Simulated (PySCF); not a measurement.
**Br2 (bromine): levels of theory compared**

We compute a comparison of 6 runs (B2PLYP/aug-cc-pVTZ, BLYP/aug-cc-pVTZ, CAM-B3LYP/aug-cc-pVTZ, PBE/aug-cc-pVTZ, wB97M-V/aug-cc-pVTZ, CCSD(T)/aug-cc-pVTZ) of Br2 (bromine). Input form: a Python script.

The calculation is run with PySCF 2.14.0.

1 further run of the same task is left out (set aside as unsound or not needed).

**What is known from experiment.**

Measured properties of the free Br₂ molecule

All values concern gaseous Br₂, and all except those from [15] are compiled in reference works. The equilibrium bond length of the ground state, from molecular spectroscopy, is 228.10 pm [2]. The rotational constants are Bₑ = 0.082107 cm⁻¹ and B₀ = 0.081948 cm⁻¹ [6]. For ⁷⁹Br₂ the harmonic wavenumber ωₑ is 325.321 cm⁻¹ from molecular spectroscopy [2] and 325.26 ± 0.1 cm⁻¹ from resonance Raman scattering of the gas [7]. Another compiled harmonic value is 323.2 cm⁻¹ [8]. The isotopologue matters at this level, since ωₑ of ⁷⁹Br⁸¹Br lies about 2 cm⁻¹ below that of ⁷⁹Br₂.

The spectroscopic dissociation energy D₀ is 1.9707 eV [2]. Spin-orbit coupling stabilises the separated atoms more than the molecule and lowers this energy by roughly 0.3 eV, which is decisive for a calculation that omits it; zero-point motion takes off a further 0.02 eV. At 298 K the bond dissociation energy is given as 46.1 kcal/mol [1] and 193 kJ/mol [3], which agree after conversion.

The formation enthalpy of the gas is 30.91 kJ/mol at 298 K, relative to liquid bromine [4], and 10.922 ± 0.03 kcal/mol at 0 K [5], where the stable element is solid. Both therefore include the cohesion of a condensed phase.

The first ionisation potential is 10.52 eV [12], and the average dipole polarizability is 7.02 × 10⁻²⁴ cm³ [11].

Two Rydberg states were reached from the ground state by (2+1) REMPI in a supersonic jet in helium, at a rotational temperature of about 25 K. The v = 1 level of [²Π₁/₂]c 5d; 0g⁺ was excited at a two-photon energy of about 81405 cm⁻¹ [15]. For the v = 2 level of [²Π₃/₂]c 6d; 0g⁺ the one-photon energy was 40666.5 cm⁻¹ [15], and the transition takes two such photons. These are energies of single vibronic levels, not vertical excitation energies.

Two other bond lengths are 2.284 Å [10] and an average length of 2.286 Å [9]; the equilibrium length above is the one to compare with a calculated energy minimum.

The electron affinity is less certain. It is given as 2.6 eV [14] and 2.53 eV [13], the latter an older value that later measurements place slightly lower.

An absorption maximum of 483 nm is given for ⁷⁹Br₂ [7]. It belongs to the ³Π(0u⁺) component and is not the maximum of the visible band as a whole, which lies near 415 nm.

Sources

[1] a printed reference work, on bond dissociation energies of gaseous molecules
[2] a printed reference work, on vibration-rotation spectra and constants of diatomic molecules
[3] a printed reference work, on chemical bond energies of small molecules
[4] a printed reference work, on standard thermodynamic data and third law
[5] a printed reference work, on enthalpies of formation of small gas molecules
[6] a printed reference work, on rotational constants and moments of inertia of molecules
[7] a printed reference work, on resonance Raman spectroscopy of diatomic species
[8] a printed reference work, on vibrational spectra and constants of diatomic molecules
[9] a printed reference work, on bond lengths and bond energies of small molecules
[10] a printed reference work, on preparation and properties of halogen fluorides
[11] a printed reference work, on average electric dipole polarizabilities of molecules
[12] a printed reference work, on ionic radii, ionisation potentials and electron affinities
[13] a printed reference work, on electron affinities and ionization energies of molecules
[14] a printed reference work, on molecular dipole moments, polarizabilities and electron affinities
[15] "Predissociation Dynamics of Br2 in the [2Π1/2]c5d; 0g+ and [2Π3/2]c6d; 0g+ Rydberg States by Velocity Map Imaging Study" (2022, doi:10.1021/acsomega.2c02921)

This is context; the session makes no direct comparison.

### Step 1. The structure to begin with

Br2 has 2 atoms, charge 0, and is taken as a singlet. SMILES: `BrBr`. The Br1–Br2 distance was set to 2.966 Å, away from the relaxed value.

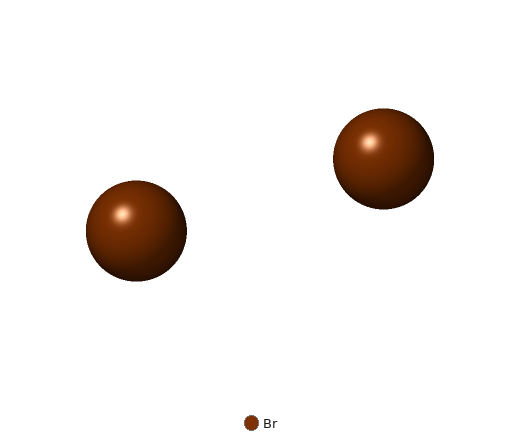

Viewed from a chosen angle; bromine brown.

### Step 2. A single-point energy at B2PLYP/aug-cc-pVTZ (run 1)

Contents of run.py:

```python
from pyscf import gto, dft, mp

system = gto.M(
    atom=[
    ('Br', (1.556969, -0.520696, 0.797732)),
    ('Br', (-0.973120, 0.325440, -0.498590)),
],
    verbose=4,
    max_memory=1860,
    basis='aug-cc-pvtz',
)

ks = dft.RKS(system)
ks.xc = '0.53*HF + 0.47*B88, 0.73*LYP'
ks.conv_tol = 1e-10
ks.grids.level = 5
ks.kernel()
if not ks.converged:
    ks = ks.newton().run(ks.mo_coeff, ks.mo_occ)

pt = mp.MP2(ks, frozen=18).run()
energy = ks.e_tot + 0.27 * pt.e_corr
print('PT2 part  %.8f' % (0.27 * pt.e_corr))
print(f'total energy: {energy:.8f} hartree')
```

Command:

```
$ OMP_NUM_THREADS=1 python run.py
```

The log of the run:

```text
PySCF version 2.14.0

[INPUT] num. atoms = 2
[INPUT] num. electrons = 70
[INPUT] charge = 0
[INPUT] spin (= nelec alpha-beta = 2S) = 0
[INPUT] symmetry False subgroup None
[INPUT] Mole.unit = angstrom
[INPUT] Symbol           X                Y                Z      unit          X                Y                Z       unit  Magmom
[INPUT]  1 Br     1.556969000000  -0.520696000000   0.797732000000 AA    2.942244994438  -0.983972834157   1.507495000802 Bohr   0.0
[INPUT]  2 Br    -0.973120000000   0.325440000000  -0.498590000000 AA   -1.838930286337   0.614992469978  -0.942198548447 Bohr   0.0

nuclear repulsion = 218.550337885903
number of shells = 28
number of NR pGTOs = 254
number of NR cGTOs = 118
basis = aug-cc-pvtz
ecp = {}

[... 51 lines left out ...]
converged SCF energy = -5147.39672381006
[... 1 line left out ...]
******** <class 'pyscf.mp.mp2.RMP2'> ********
nocc = 17, nmo = 100
frozen orbitals 18
E(RMP2) = -5147.97660757623  E_corr = -0.579883766169492
E(SCS-RMP2) = -5147.95417793012  E_corr = -0.557454120062348
E_corr(same-spin) = -0.159699691547356
E_corr(oppo-spin) = -0.420184074622136
PT2 part  -0.15656862
total energy: -5147.55329243 hartree
```

It took 22 s on 1 thread of Intel Xeon at 2.70GHz, shared host; peak memory 0.62 GiB.

### Step 3. A single-point energy at BLYP/aug-cc-pVTZ (run 2)

Contents of calc.py:

```python
from pyscf import gto, dft

mol = gto.M(
    atom='Br 1.556969 -0.520696 0.797732; Br -0.973120 0.325440 -0.498590',
    max_memory=1860,
    spin=0,
    verbose=4,
    basis='aug-cc-pvtz',
)

myscf = dft.RKS(mol)
myscf.xc = 'blyp'
myscf.conv_tol = 1e-10
myscf.grids.level = 5
myscf.kernel()
if not myscf.converged:
    myscf = myscf.newton().run(myscf.mo_coeff, myscf.mo_occ)

e_final = myscf.e_tot
print('E = %.10f Eh' % e_final)
```

Command:

```
$ OMP_NUM_THREADS=1 python calc.py
```

The log of the run:

```text
PySCF version 2.14.0

[INPUT] num. atoms = 2
[INPUT] num. electrons = 70
[INPUT] charge = 0
[INPUT] spin (= nelec alpha-beta = 2S) = 0
[INPUT] symmetry False subgroup None
[INPUT] Mole.unit = angstrom
[INPUT] Symbol           X                Y                Z      unit          X                Y                Z       unit  Magmom
[INPUT]  1 Br     1.556969000000  -0.520696000000   0.797732000000 AA    2.942244994438  -0.983972834157   1.507495000802 Bohr   0.0
[INPUT]  2 Br    -0.973120000000   0.325440000000  -0.498590000000 AA   -1.838930286337   0.614992469978  -0.942198548447 Bohr   0.0

nuclear repulsion = 218.550337885903
number of shells = 28
number of NR pGTOs = 254
number of NR cGTOs = 118
basis = aug-cc-pvtz
ecp = {}

[... 51 lines left out ...]
converged SCF energy = -5148.4151706701
E = -5148.4151706701 Eh
```

Run time: 14 s. Hardware: 1 thread of Intel Xeon at 2.70GHz, shared host; peak memory 0.62 GiB.

Run 3 isn't shown in full; the table further down has it.

### Step 4. The energy at PBE/aug-cc-pVTZ (run 4)

Contents of geometry.xyz:

```xyz
2
Br2
Br     1.556969    -0.520696     0.797732
Br    -0.973120     0.325440    -0.498590
```

Contents of input.py:

```python
from pyscf import gto, dft

system = gto.M(
    atom='geometry.xyz',
    max_memory=1860,
    verbose=4,
    basis='aug-cc-pvtz',
    charge=0,
)

mf = dft.RKS(system)
mf.xc = 'pbe'
mf.grids.level = 5
mf.conv_tol = 1e-10
mf.kernel()
if not mf.converged:
    mf = mf.newton().run(mf.mo_coeff, mf.mo_occ)

energy = mf.e_tot
print('E = %.10f Eh' % energy)
```

Command:

```
$ OMP_NUM_THREADS=1 python input.py
```

The log of the run:

```text
PySCF version 2.14.0

[INPUT] num. atoms = 2
[INPUT] num. electrons = 70
[INPUT] charge = 0
[INPUT] spin (= nelec alpha-beta = 2S) = 0
[INPUT] symmetry False subgroup None
[INPUT] Mole.unit = angstrom
[INPUT] Symbol           X                Y                Z      unit          X                Y                Z       unit  Magmom
[INPUT]  1 Br     1.556969000000  -0.520696000000   0.797732000000 AA    2.942244994438  -0.983972834157   1.507495000802 Bohr   0.0
[INPUT]  2 Br    -0.973120000000   0.325440000000  -0.498590000000 AA   -1.838930286337   0.614992469978  -0.942198548447 Bohr   0.0

nuclear repulsion = 218.550337885903
number of shells = 28
number of NR pGTOs = 254
number of NR cGTOs = 118
basis = aug-cc-pvtz
ecp = {}

[... 52 lines left out ...]
converged SCF energy = -5147.57879606352
E = -5147.5787960635 Eh
```

Wall time 15 s (1 thread of Intel Xeon at 2.70GHz, shared host); peak memory 0.62 GiB.

Run 5 isn't shown in full; the table further down has it.

### Step 5. The energy at CCSD(T)/aug-cc-pVTZ (run 6)

Contents of run.py:

```python
from pyscf import gto, scf, cc

molecule = gto.M(
    atom=[
    ('Br', (1.556969, -0.520696, 0.797732)),
    ('Br', (-0.973120, 0.325440, -0.498590)),
],
    verbose=3,
    max_memory=1860,
    basis='aug-cc-pvtz',
)

mf = scf.RHF(molecule)
mf.conv_tol = 1e-10
mf.kernel()
if not mf.converged:
    mf = mf.newton().run(mf.mo_coeff, mf.mo_occ)

mycc = cc.CCSD(mf, frozen=18)
mycc.kernel()
e_t = mycc.ccsd_t()
energy = mycc.e_tot + e_t
print('E(%s) = %.9f' % ('CCSD(T)', energy))
```

Command:

```
$ OMP_NUM_THREADS=1 python run.py
```

The log of the run:

```text
converged SCF energy = -5144.8471304449
E(CCSD) = -5145.343109573556  E_corr = -0.4959791286583455
CCSD(T) correction = -0.0266897800850991
E(CCSD(T)) = -5145.369799354
```

Run time: 2 min. Hardware: 1 thread of Intel Xeon at 2.70GHz, shared host; peak memory 0.97 GiB.

### Step 6. Overview of the runs

| run | level | frozen core orbitals | nlc grid | energy (Eh) | dipole moment (D) of the reference | HOMO energy (eV) | LUMO energy (eV) | wall time |
| --- | --- | --- | --- | --- | --- | --- | --- | --- |
| 1 | B2PLYP/aug-cc-pVTZ | 18 | – | -5147.553292 | 0.00 | -10.00 | -5.27 | 22 s |
| 2 | BLYP/aug-cc-pVTZ | – | – | -5148.415171 | 0.00 | -7.36 | -6.99 | 14 s |
| 3 | CAM-B3LYP/aug-cc-pVTZ | – | – | -5148.589154 | 0.00 | -10.23 | -5.43 | 64 s |
| 4 | PBE/aug-cc-pVTZ | – | – | -5147.578796 | 0.00 | -7.53 | -7.13 | 15 s |
| 5 | wB97M-V/aug-cc-pVTZ | – | 1 | -5148.045785 | 0.00 | -11.13 | -4.46 | 85 s |
| 6 | CCSD(T)/aug-cc-pVTZ | 18 | – | -5145.369799 | 0.00 | -11.98 | -3.27 | 2 min |

### Step 7. Results

| quantity | value |
| --- | --- |
| run 6: total energy | -5145.36980 Eh |
| run 6: dipole moment (Hartree–Fock density) | 0.00 D |
| run 6: HOMO energy (Hartree–Fock orbitals) | -11.98 eV |
| run 6: LUMO energy (Hartree–Fock orbitals) | -3.27 eV |
| run 6: HOMO–LUMO gap (Hartree–Fock orbitals) | 8.72 eV |
| run 6: correlation energy (18 core orbitals frozen) | -522.7 mEh |
| run 6: (T) correction | -26.69 mEh |
| run 6: T1 diagnostic | 0.009 |

Over runs 1, 2, 3, 4, 5 the HOMO–LUMO gap runs from 0.38 eV (BLYP/aug-cc-pVTZ) to 6.66 eV (wB97M-V/aug-cc-pVTZ). Totals of different functionals can't be ranked against each other. All runs together took 5.3 min, the longest 2 min.
